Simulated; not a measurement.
# ZnS (P6_3mc): from the first guess to the electronic structure, part 3 of 4

Aim: bring ZnS (P6_3mc) to zero pressure, then compute its bands, density of states and charges.

DFT r²SCAN, scalar-relativistic, plane waves, PAW (the target; the first runs use scalar-relativistic PBE).

## 5. Next volume: 19.587 Å³/atom, shape and atoms relaxed

File input.yaml:

```yaml
crystal:
  lattice:
    - [3.8057251026, 0.0, 0.0]
    - [-1.9028625513, 3.2958546187, 0.0]
    - [0.0, 0.0, 6.2463626872]
  atoms:
    - { symbol: Zn, position: [0.3333333333, 0.6666666667, 0.0053219573] }
    - { symbol: Zn, position: [0.6666666667, 0.3333333333, 0.5053219573] }
    - { symbol: S, position: [0.3333333333, 0.6666666667, 0.3796780427] }
    - { symbol: S, position: [0.6666666667, 0.3333333333, 0.8796780427] }
basis:
  ecutwfc: 500
  ecutrho_ratio: 4
kpoints:
  mp_grid: { grid: [8, 8, 4] }
hamiltonian:
  xc: r2scan
scf:
  occupations: { method: gaussian, width: 0.05 }
output:
  forces: true
  stress: true
  eigenvalues: true
relax:
  f_tol: 0.01
  max_steps: 40
  cell: { stress_tol: 0.1, fix: [volume] }
```

Started as:

```sh
$ dft run input.yaml --threads 4 --pin off --max-ram 7168MiB --backend cpu --events-out ev --progress --plain --runs-dir out
```

The log of the run:

```text
Warning: RAYON_NUM_THREADS=4 ignored (pool sized by the plan → 4); use --threads N
Engine: dft, aarch64-unknown-linux-gnu
Pseudopotentials: kind: paw
Pseudopotential: Zn, paw, valence charge 12, recommended cutoff 500 eV (meta_gga), Zn.paw
Pseudopotential: S, paw, valence charge 6, recommended cutoff 500 eV (meta_gga), S.paw
Functional definition: r2SCAN
  parameter k0 = 0.174
  parameter k1 = 0.065
  parameter a1 = 4.9479
  exchange = r2scan_x(k0 = k0, k1 = k1, a1 = a1)
  correlation = r2scan_c
Crystal: 4 atoms, lattice volume = 78.349 Å³
Basis set: ecut = 500 eV, 1973 PW (Γ), exchange–correlation on 120×120×192 points (64 copies of the dense FFT grid, shifted against one another)
Bands: 22, of which v1, the nominal top of the filled ones, is band 18 counted from 1 (17 counted from 0)
Symmetry: 12 space group operations
Space group: P63mc (ITA 186), of the structure as read, at distance tolerance 4.3e-5 Å
k-points: 30 of 256 (time reversal used)
Non-local potential: Zn, projectors of the file, l = 0: 2, l = 1: 2, l = 2: 3, l = 3: 1
Non-local potential: S, projectors of the file, l = 0: 2, l = 1: 2, l = 2: 2
PAW form: soft (Blöchl's): semilocal exchange-correlation on the pseudo side does not see the compensation charge
PAW frozen core: Zn, regenerated for the run's functional (the file was generated under x = pbe(κ = 0.804, μ = 0.2195149727645171), c = pbe(β = 0.06672455060314922))
PAW frozen core: S, regenerated for the run's functional (the file was generated under x = pbe(κ = 0.804, μ = 0.2195149727645171), c = pbe(β = 0.06672455060314922))
PAW one-centre angular grid: Zn, 590 points (default); XC on 261 of its mesh's 2673 points in the sphere
PAW one-centre angular grid: S, 302 points (default); XC on 160 Gauss nodes
Initial density: superposition of atomic densities (neutral atoms: chi_scale 0, normalization atom), corrected by the library's trained network
Initial wavefunctions: pseudopotential atomic-orbital guess
Functional: x = r2scan, c = r2scan; τ floored in thin density (d = 2e-4 eV/Å³)
SCF iter   1: F=—  HF=-8466.893760 eV  |F-HF|=—  |Δ(HF+E_count)|=         —  Δρ=1.56e-2  dr2=9.41e-2  dr2_τ=1.33e-2  ethr=1.77e-3  ⟨swp⟩=5.9  Hψ=3158  notcnv=0
preconditioner: auto → Resta (q_TF=auto, 2.397 Å⁻¹)  ε∞=5.8  [insulator: Δε(μ)=2.761 eV  Ē_g=11.456 eV  σ=0.050 eV  W_gap=1.00  n_scr=22 (ndim 8)  ℏωp=25.2 eV  f_vac=0.037  D(μ)=0.00/eV (n_scr^D=0)  ε∞_Penn≈5.8]
SCF iter   2: F=—  HF=-8466.894177 eV  |F-HF|=—  |Δ(HF+E_count)|=   4.16e-4  Δρ=2.40e-3  dr2=2.74e-3  dr2_τ=5.31e-4  ethr=2.61e-4  ⟨swp⟩=2.3  Hψ=1513  notcnv=0
SCF iter   3: F=—  HF=-8466.890835 eV  |F-HF|=—  |Δ(HF+E_count)|=   3.34e-3  Δρ=3.27e-3  dr2=3.90e-3  dr2_τ=2.87e-5  ethr=7.62e-6  ⟨swp⟩=2.0  Hψ=1254  notcnv=0
SCF iter   4: F=—  HF=-8466.890533 eV  |F-HF|=—  |Δ(HF+E_count)|=   3.02e-4  Δρ=6.84e-4  dr2=1.96e-4  dr2_τ=7.05e-6  ethr=7.62e-6  ⟨swp⟩=2.0  Hψ=1086  notcnv=0
SCF iter   5: F=—  HF=-8466.890567 eV  |F-HF|=—  |Δ(HF+E_count)|=   3.41e-5  Δρ=1.58e-4  dr2=1.54e-5  dr2_τ=4.82e-7  ethr=5.44e-7  ⟨swp⟩=2.0  Hψ=1198  notcnv=0
SCF iter   6: F=—  HF=-8466.890574 eV  |F-HF|=—  |Δ(HF+E_count)|=   7.76e-6  Δρ=4.19e-5  dr2=8.96e-7  dr2_τ=5.04e-9  ethr=4.27e-8  ⟨swp⟩=2.0  Hψ=1200  notcnv=0
SCF iter   7: F=-8466.890575 eV  HF=-8466.890575 eV  |F-HF|=1.17e-8  |Δ(HF+E_count)|=   4.15e-7  Δρ=5.56e-6  dr2=2.49e-8  dr2_τ=5.51e-10  ethr=2.78e-10  ⟨swp⟩=6.0  Hψ=3401  notcnv=0
SCF 1 converged in 7 iterations: F = -8466.890575 eV  dr2 = 2.49e-8
relax step   1: F+E_penalty+E_count = -8466.89057491 eV  Δ(F+E_penalty+E_count) = +0.000e0 eV  max|allowed force component| = 5.953e-3 eV/Å  Δτ_max = 0.0000 Å  P = -0.002 GPa  Ω = 78.349 Å³  fix = [volume]  reactions: volume -0.002 GPa  (7 SCF iters, dr2 threshold 1.00e-7 eV, accepted)
Initial density: handed on by an earlier stage of this run
Initial wavefunctions: pseudopotential atomic-orbital guess (no wavefunctions were taken with the density)
iter 1 solved again at ethr=1.87e-7 eV; its pass at ethr=3.10e-3 eV (dr2=6.73e-5 eV) is discarded
SCF iter   1: F=—  HF=-8466.890575 eV  |F-HF|=—  |Δ(HF+E_count)|=         —  Δρ=5.34e-6  dr2=2.36e-8  dr2_τ=4.27e-10  ethr=1.87e-7  ⟨swp⟩=3.1  Hψ=5096  notcnv=0
eigensolver tolerance schedule: the retry pair's looser diagonalisation over-reported the residual by 2849.34 of it (diagonalisation noise at 0.21 of the residual, at the tolerance the schedule requests for it); recorded, not acted on — ethr = c·dr2/N_el stays at c = 1.0e-1
preconditioner: auto → Resta (q_TF=auto, 2.397 Å⁻¹)  ε∞=6.0  [insulator: Δε(μ)=2.778 eV  Ē_g=11.274 eV  σ=0.050 eV  W_gap=1.00  n_scr=22 (ndim 8)  ℏωp=25.2 eV  f_vac=0.035  D(μ)=0.00/eV (n_scr^D=0)  ε∞_Penn≈6.0]
SCF iter   2: F=—  HF=-8466.890575 eV  |F-HF|=—  |Δ(HF+E_count)|=   3.93e-7  Δρ=3.66e-6  dr2=1.14e-8  dr2_τ=1.77e-10  ethr=6.56e-11  ⟨swp⟩=3.4  Hψ=1529  notcnv=0
SCF iter   3: F=—  HF=-8466.890575 eV  |F-HF|=—  |Δ(HF+E_count)|=   9.31e-9  Δρ=3.01e-6  dr2=3.59e-9  dr2_τ=1.18e-10  ethr=3.17e-11  ⟨swp⟩=2.0  Hψ=1200  notcnv=0
SCF iter   4: F=—  HF=-8466.890575 eV  |F-HF|=—  |Δ(HF+E_count)|=   1.85e-9  Δρ=8.65e-7  dr2=5.58e-10  dr2_τ=3.26e-11  ethr=9.97e-12  ⟨swp⟩=2.0  Hψ=1032  notcnv=0
SCF iter   5: F=-8466.890575 eV  HF=-8466.890575 eV  |F-HF|=5.46e-12  |Δ(HF+E_count)|=  3.46e-11  Δρ=4.04e-7  dr2=1.08e-10  dr2_τ=1.29e-12  ethr=1.00e-12  ⟨swp⟩=2.8  Hψ=2680  notcnv=0
SCF 2 converged in 5 iterations: F = -8466.890575 eV  dr2 = 1.08e-10
relax step   2: F+E_penalty+E_count = -8466.89057492 eV  Δ(F+E_penalty+E_count) = -4.198e-9 eV  max|allowed force component| = 5.949e-3 eV/Å  Δτ_max = 0.0000 Å  P = -0.002 GPa  Ω = 78.349 Å³  fix = [volume]  reactions: volume -0.002 GPa  stress off target by 4.60e-2 GPa on what of the cell is left free  SCF on the basis re-selected at this cell (its energy is not comparable with the rows above)  (5 SCF iters)
basis re-selected at this cell: Δ(F+E_penalty+E_count) = -4.198e-9 eV, ΔP = +0.000 GPa vs the last step (what re-selecting the basis moved, of the pressure what is left beyond the Pulay correction that the steps carried, after the strain that the cell walked since its last selection, with what the two solves' SCF thresholds leave and, on support functions, any second-order correction that the steps lacked; it is no measure of the basis error at this ecutwfc). This SCF's stress stands 4.60e-2 GPa from its target on what of the cell is left free (relax.cell.stress_tol is 1.00e-1 GPa) and its largest allowed force component is 5.95e-3 eV/Å (relax.f_tol is 1.00e-2 eV/Å): within both
SCF converged after 5 iterations
Free energy (F): -8466.890575 eV
Harris-Foulkes:  -8466.890575 eV  (|F-HF|=5.46e-12)
Internal energy: -8466.890575 eV  (E = F + TS)
E sigma→0 (E₀):  -8466.890575 eV
Fermi energy:    7.011281 eV
--- Per-component energies (eV) ---
  E_band       = -2.577895
  E_kinetic    = 475.162602
  E_local      = -4089.931729  (includes V_loc(G=0)·N_el)
  E_nonlocal   = 1293.314627
  E_hartree    = 1716.436394
  E_xc         = -431.582859
  E_vxc        = -296.452392  (∫ρ·V_xc dr)
  E_paw        = -4919.933396  (= ΣΔE_a)
  E_vpaw       = -832.202772  (= ΣTr[D̂ρ^β])
  E_aug_tail   = -0.000121  (compensation charges beyond the density's cutoff)
  E_vtau       = 14.659319  (kinetic-family band-sum trace: ∫τ·v_τ [+ j·A + Jᵃ·Aᵃ] dr)
  E_ewald      = -2509.771321
  E_core_change = -0.584771  (= ΣΔE_core)
  E_smearing   = -0.000000  (= −TS)
  E_closure    = -0.000000  (closes the sum)
  Σ components = -8466.890575   (vs F -8466.890575, Δ=0.00e0)
--- Forces (eV/Å), atoms counted from 1 ---
  atom   1  Zn     0.00000000    -0.00000000     0.00594442
  atom   2  Zn     0.00000000     0.00000000     0.00594442
  atom   3  S      0.00000000    -0.00000000    -0.00595273
  atom   4  S     -0.00000000     0.00000000    -0.00595273
  max |Σ_I F_I| component: 1.66e-5 eV/Å
--- Stress (GPa, compression-positive) ---
        0.021349       0.000000      -0.000000
        0.000000       0.021349       0.000000
       -0.000000       0.000000      -0.047646
  P = ⅓ Tr σ = -0.0016 GPa (-0.016 kbar)
--- Band table (eV; the first three rows and the last of 30) ---
  k-point 0: bands = ["-8.1327", "-7.1703", "-0.9102", "-0.8964", "-0.8964", "-0.8064", "-0.8064", "-0.4077", "-0.4077", "-0.3301", "-0.3301", "-0.1755", "0.1532", "4.7023", "4.7023", "5.5368", "5.6221", "5.6221", "8.3998", "9.2332", "12.3958", "12.3958"]
  k-point 1: bands = ["-8.0106", "-7.3342", "-0.9146", "-0.8869", "-0.8869", "-0.8235", "-0.8235", "-0.6521", "-0.3936", "-0.3936", "-0.3386", "-0.3386", "1.1490", "4.4651", "4.8275", "4.8275", "5.4767", "5.4767", "9.2712", "9.3938", "12.3508", "12.4871"]
  k-point 2: bands = ["-7.6928", "-7.6928", "-0.8766", "-0.8766", "-0.8590", "-0.8590", "-0.8590", "-0.8590", "-0.3633", "-0.3633", "-0.3633", "-0.3633", "2.7239", "2.7239", "5.1420", "5.1420", "5.1420", "5.1420", "9.7227", "9.7227", "12.8499", "12.8499"]
  k-point 29: bands = ["-6.9295", "-6.9295", "-0.7783", "-0.7783", "-0.7063", "-0.7063", "-0.5181", "-0.5181", "-0.3881", "-0.3881", "-0.0582", "-0.0582", "0.7906", "0.7906", "2.6646", "2.6646", "4.1984", "4.1984", "10.5085", "10.5085", "12.3393", "12.3393"]
--- Relaxed structure (1 steps of the walk, 1 accepted, 1 SCFs on fresh bases) ---
  F+E_penalty+E_count = -8466.89057492 eV   max|allowed force component| = 5.949e-3 eV/Å   (the final SCF, on the basis selected at the relaxed cell)
  cell:  # Å, volume = 78.3489 Å³
    - [3.805725102616316, 0.0, 0.0]
    - [-1.902862551308158, 3.2958546186858695, 0.0]
    - [0.0, 0.0, 6.2463626872]
  atoms:
    - { symbol: Zn, position: [0.33333333333333337, 0.6666666666666667, 0.0053219573] }
    - { symbol: Zn, position: [0.6666666666666666, 0.33333333333333337, 0.5053219572999998] }
    - { symbol: S, position: [0.33333333333333337, 0.6666666666666667, 0.3796780427] }
    - { symbol: S, position: [0.6666666666666666, 0.33333333333333337, 0.8796780426999999] }
```

Wall time 6.5 s (4 threads of Arm Neoverse V2, shared host); peak memory 0.53 GiB.

Relaxation path:

```csv
step,energy from step 1 (meV/atom),largest force component (eV/Å),pressure (GPa),volume (Å³/atom)
1,0.0,0.006,0.00,19.587
2,0.0,0.006,0.00,19.587
```

Step 1 is the start. Step 2 repeats the geometry before it on a plane-wave basis chosen anew for the final cell, which leaves the energy as it was. The run keeps the 12 symmetry operations that it found, so it can't reach a distortion that breaks them.

In short: volume 19.587 Å³/atom, pressure 0.00 GPa, mesh gap 2.78 eV.

## 6. Pressure against volume so far

```csv
step,level,mesh,relaxed,volume (Å³/atom),pressure (GPa)
2,PBE,6×6×4,all,20.201,-0.05
3,r²SCAN,8×8×4,"shape, atoms",20.201,-2.26
4,r²SCAN,8×8×4,"shape, atoms",19.897,-1.19
5,r²SCAN,8×8×4,"shape, atoms",19.587,0.00
```

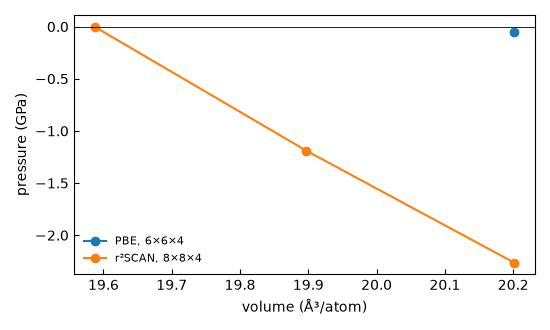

Pressure against volume, run by run.

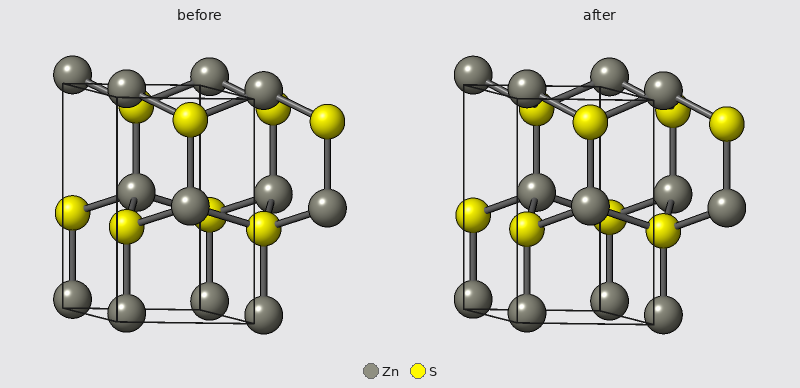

The structure before (left) and after (right), at one scale.

How the cell compares, before and after:

| cell as typed | before | after | change |
| --- | --- | --- | --- |
| a (Å) | 3.824 | 3.806 | -0.5 % |
| b (Å) | 3.824 | 3.806 | -0.5 % |
| c (Å) | 6.255 | 6.246 | -0.1 % |
| volume (Å³/atom) | 19.799 | 19.587 | -1.1 % |
| shortest distance (Å) | 2.322 | 2.333 | +0.5 % |
| space group | P6_3mc | P6_3mc | same |

(Continued in part 4 of 4.)
